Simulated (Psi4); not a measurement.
**SF2 (SMILES FSF) at HF-D3(BJ)/cc-pCVTZ**

Aim: the energy change on altering one bond length of SF2 at HF-D3(BJ)/cc-pCVTZ, from 2 runs. 

The results are computed with Psi4 1.11.

3 further runs of the same task are left out: 2 that didn't finish, 1 set aside as unsound or not needed.

**What is known from experiment.**

Sulfur difluoride (SF$_2$), free molecule

Sulfur difluoride is a bent triatomic molecule with a singlet ground state, $\tilde{X}\,^1A_1$ [5]. The data below refer to the gas, except for one set of vibrational frequencies measured in a matrix.

Microwave spectroscopy gives an S–F bond length of $1.5921$ Å and an F–S–F angle of $98.20^\circ$, as compiled in a reference work [2]. A second compilation lists $158.8$ pm and $98^\circ$ [1]. The two lengths differ by about $0.4$ pm, while the angles agree to the nearest degree.

The electric dipole moment is tabulated as $3.50 \times 10^{-30}$ C m [3] and as $1.05$ D [4], which are the same value to the precision quoted.

For the vibrational fundamentals of the ground state, a compilation of gas-phase spectroscopy gives $840$ cm$^{-1}$ for the symmetric stretch $\nu_1$, $357$ cm$^{-1}$ for the bend $\nu_2$ and $809$ cm$^{-1}$ for the antisymmetric stretch $\nu_3$ [7]. Later high-resolution work on the gas places $\nu_3$ a few wavenumbers higher. Compiled values for the matrix-isolated molecule are $825.4$, $357.5$ and $799.2$ cm$^{-1}$ in the same order [6]. The matrix values of the two stretches are thus lower by about $15$ and $10$ cm$^{-1}$, whereas the bend is almost unchanged. Anharmonicity puts the observed stretching fundamentals below the corresponding harmonic frequencies, by roughly $10$ cm$^{-1}$.

Three $5p$ Rydberg states have been observed by mass-selective (3+1) resonance-enhanced multiphoton ionization of $^{32}$SF$_2$, made by a pulsed discharge through SF$_6$ and argon in a molecular beam [5]. Their 0–0 band origins, given as three-photon energies above the vibrationless level of the ground state, are $71837$ cm$^{-1}$ for $\tilde{K}(5p_1)$, $72134$ cm$^{-1}$ for $\tilde{L}(5p_2)$ and $72336$ cm$^{-1}$ for $\tilde{M}(5p_3)$ [5]. These are energies between vibrational levels, and neither vertical excitation energies nor maxima of one-photon absorption. The symmetric S–F stretch, read from the band intervals of each progression, is $915$ cm$^{-1}$ in $\tilde{K}$, $912$ cm$^{-1}$ in $\tilde{L}$ and $926$ cm$^{-1}$ in $\tilde{M}$ [5]. These three frequencies describe the excited states and are to be compared with calculations on those states, not on the ground state.

Sources

[1] a printed reference work, on bonding and geometry of period 3 fluorides
[2] a printed reference work, on gas-phase molecular structures of inorganic molecules
[3] a printed reference work, on dipole and quadrupole moments of gas molecules
[4] a printed reference work, on electric dipole moments of small molecules
[5] "Observation of the 5p Rydberg states of sulfur difluoride radical by resonance-enhanced multiphoton ionization spectroscopy" (2008, arXiv:0808.1200)
[6] a printed reference work, on vibrational frequencies of triatomic metal halide molecules
[7] a printed reference work, on vibrational frequencies of triatomic metal halides

The runs below aren't set against these values.

## 1. Starting point

SF2 has 3 atoms, charge 0, and is taken as a singlet. As SMILES, `FSF`. The coordinates come from a GFN2-xTB relaxation.

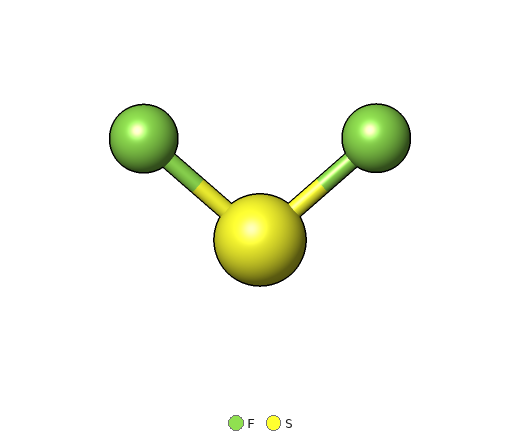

The structure, seen from a chosen angle (fluorine green, sulfur yellow).

## 2. A single-point energy at HF-D3(BJ)/cc-pCVTZ

f2s_ase.py

```python
import numpy as np
from ase.calculators.psi4 import Psi4
from ase import Atoms

a = Atoms(['F', 'S', 'F'], positions=[
    [0.454740, 1.131520, 0.375070],
    [-0.626960, 0.131720, -0.328340],
    [0.172220, -1.263230, -0.046730],
])
calc = Psi4(atoms=a, method='hf-d3bj2b', basis='cc-pCVTZ', memory='1600MB', num_threads=1, charge=0, multiplicity=1, label='calc')
calc.psi4.set_options({'scf_type': 'pk'})
a.calc = calc

print(f'energy: {a.get_potential_energy():.6f} eV')
```

Command:

```sh
python f2s_ase.py
```

calc.dat:

```text
[...]
  Running in c1 symmetry.
[...]
  Nuclear repulsion =  110.880898127985262
[...]
  Multiplicity = 1
[...]
  Nalpha       = 17
  Nbeta        = 17
[...]
    Number of basis functions: 145
[...]
   @RHF iter   1:  -596.39349717469941   -5.69821e-01   2.85156e-03 ADIIS/DIIS
[...]
   @RHF iter   8:  -596.44970327189867   -4.57854e-08   3.06992e-07 DIIS
[...]
    Orbital Energies [Eh]
    ---------------------
    Doubly Occupied:
       1A    -92.123276     2A    -26.339973     3A    -26.339928
       4A     -9.110023     5A     -6.790240     6A     -6.789064
       7A     -6.787082     8A     -1.651505     9A     -1.614251
      10A     -0.983407    11A     -0.754960    12A     -0.736738
      13A     -0.734609    14A     -0.693628    15A     -0.660124
      16A     -0.604353    17A     -0.406638
[...]
  @RHF Final Energy:  -596.44970327189867
   => Energetics <=
    Nuclear Repulsion Energy =            110.8808981279852617
    One-Electron Energy =               -1048.3991407959961180
    Two-Electron Energy =                 341.0797414572747357
    Total Energy =                       -596.4497032718985565
[...]
 Multipole Moments:
 ------------------------------------------------------------------------------------
     Multipole            Electronic (a.u.)      Nuclear  (a.u.)        Total (a.u.)
 ------------------------------------------------------------------------------------
 L = 1.  Multiply by 2.5417464519 to convert [e a0] to [Debye]
 Dipole X            :          0.2266022           -0.8242547           -0.5976525
 Dipole Y            :         -0.0478838            0.1731659            0.1252821
 Dipole Z            :          0.1186410           -0.4316636           -0.3130226
 Magnitude           :                                                    0.6861977
[...]
```

On the terminal:

```text
energy: -16230.223120 eV
```

It took 6.6 s on 1 thread of AMD EPYC 9R45 (Zen 5), shared host; peak memory 1.3 GiB.

## 3. The distorted shape at the same level

f2s.xyz

```xyz
3
F2S
F     -0.104668     2.107954     0.177949
S     -1.186368     1.108154    -0.525461
F      0.172220    -1.263230    -0.046730
```

run.py

```python
import numpy as np
from ase.calculators.psi4 import Psi4
from ase.io import read

mol = read('f2s.xyz')
calc = Psi4(atoms=mol, method='hf-d3bj2b', basis='cc-pCVTZ', memory='1600MB', num_threads=1, charge=0, multiplicity=1, label='calc')
calc.psi4.set_options({'scf_type': 'pk'})
mol.calc = calc

print(f'energy: {mol.get_potential_energy():.6f} eV')
```

Command:

```sh
python run.py
```

calc.dat:

```text
[...]
  Running in c1 symmetry.
[...]
  Nuclear repulsion =   86.791082257817024
[...]
  Multiplicity = 1
[...]
  Nalpha       = 17
  Nbeta        = 17
[...]
    Number of basis functions: 145
[...]
   @RHF iter   1:  -596.05056864876042   -8.48307e-01   4.35574e-03 ADIIS/DIIS
[...]
   @RHF iter  12:  -596.24439989406585   -1.93246e-07   4.10926e-07 DIIS
[...]
    Orbital Energies [Eh]
    ---------------------
    Doubly Occupied:
       1A    -92.210147     2A    -26.415175     3A    -26.211290
       4A     -9.195431     5A     -6.873848     6A     -6.873430
       7A     -6.871139     8A     -1.696583     9A     -1.421168
      10A     -1.029702    11A     -0.779507    12A     -0.758323
      13A     -0.739798    14A     -0.542438    15A     -0.541076
      16A     -0.493619    17A     -0.441018
[...]
  @RHF Final Energy:  -596.24439989406585
   => Energetics <=
    Nuclear Repulsion Energy =             86.7910822578170240
    One-Electron Energy =                -999.8684426299239476
    Two-Electron Energy =                 316.8405468903592350
    Total Energy =                       -596.2443998940659640
[...]
 Multipole Moments:
 ------------------------------------------------------------------------------------
     Multipole            Electronic (a.u.)      Nuclear  (a.u.)        Total (a.u.)
 ------------------------------------------------------------------------------------
 L = 1.  Multiply by 2.5417464519 to convert [e a0] to [Debye]
 Dipole X            :         -0.3832248           -1.0694031           -1.4526279
 Dipole Y            :          1.2467596            0.6010668            1.8478264
 Dipole Z            :         -0.0705586           -0.5180476           -0.5886061
 Magnitude           :                                                    2.4230245
[...]
```

Standard output:

```text
energy: -16224.636530 eV
```

Run time: 6.3 s. Hardware: 1 thread of AMD EPYC 9R45 (Zen 5), shared host; peak memory 1.3 GiB.

## 4. What came out

Level: HF-D3(BJ)/cc-pCVTZ.

```
                                                         quantity          value
                                        first shape: total energy  -596.44970 Eh
                                       first shape: dipole moment         1.74 D
                                         first shape: HOMO energy      -11.07 eV
                                         first shape: LUMO energy        2.13 eV
                                       first shape: HOMO–LUMO gap       13.20 eV
                                   first shape: dispersion energy  -29.41 kJ/mol
                                    distorted shape: total energy  -596.24440 Eh
                                   distorted shape: dipole moment         6.16 D
                                     distorted shape: HOMO energy      -12.00 eV
                                     distorted shape: LUMO energy       -3.76 eV
                                   distorted shape: HOMO–LUMO gap        8.24 eV
                               distorted shape: dispersion energy  -19.92 kJ/mol
energy change with the S2–F3 bond stretched from 1.632 to 2.775 Å       5.587 eV
```

In words: One bond (distorted shape) is far stretched, which a spin-restricted single reference describes badly; a broken-symmetry solution may lie lower. With the S2–F3 bond stretched from 1.632 to 2.775 Å the energy rises by 5.59 eV (539 kJ/mol). The first shape isn't relaxed at this level, so the change isn't measured from a minimum. A restricted reference can't describe the breaking bond well at this length.
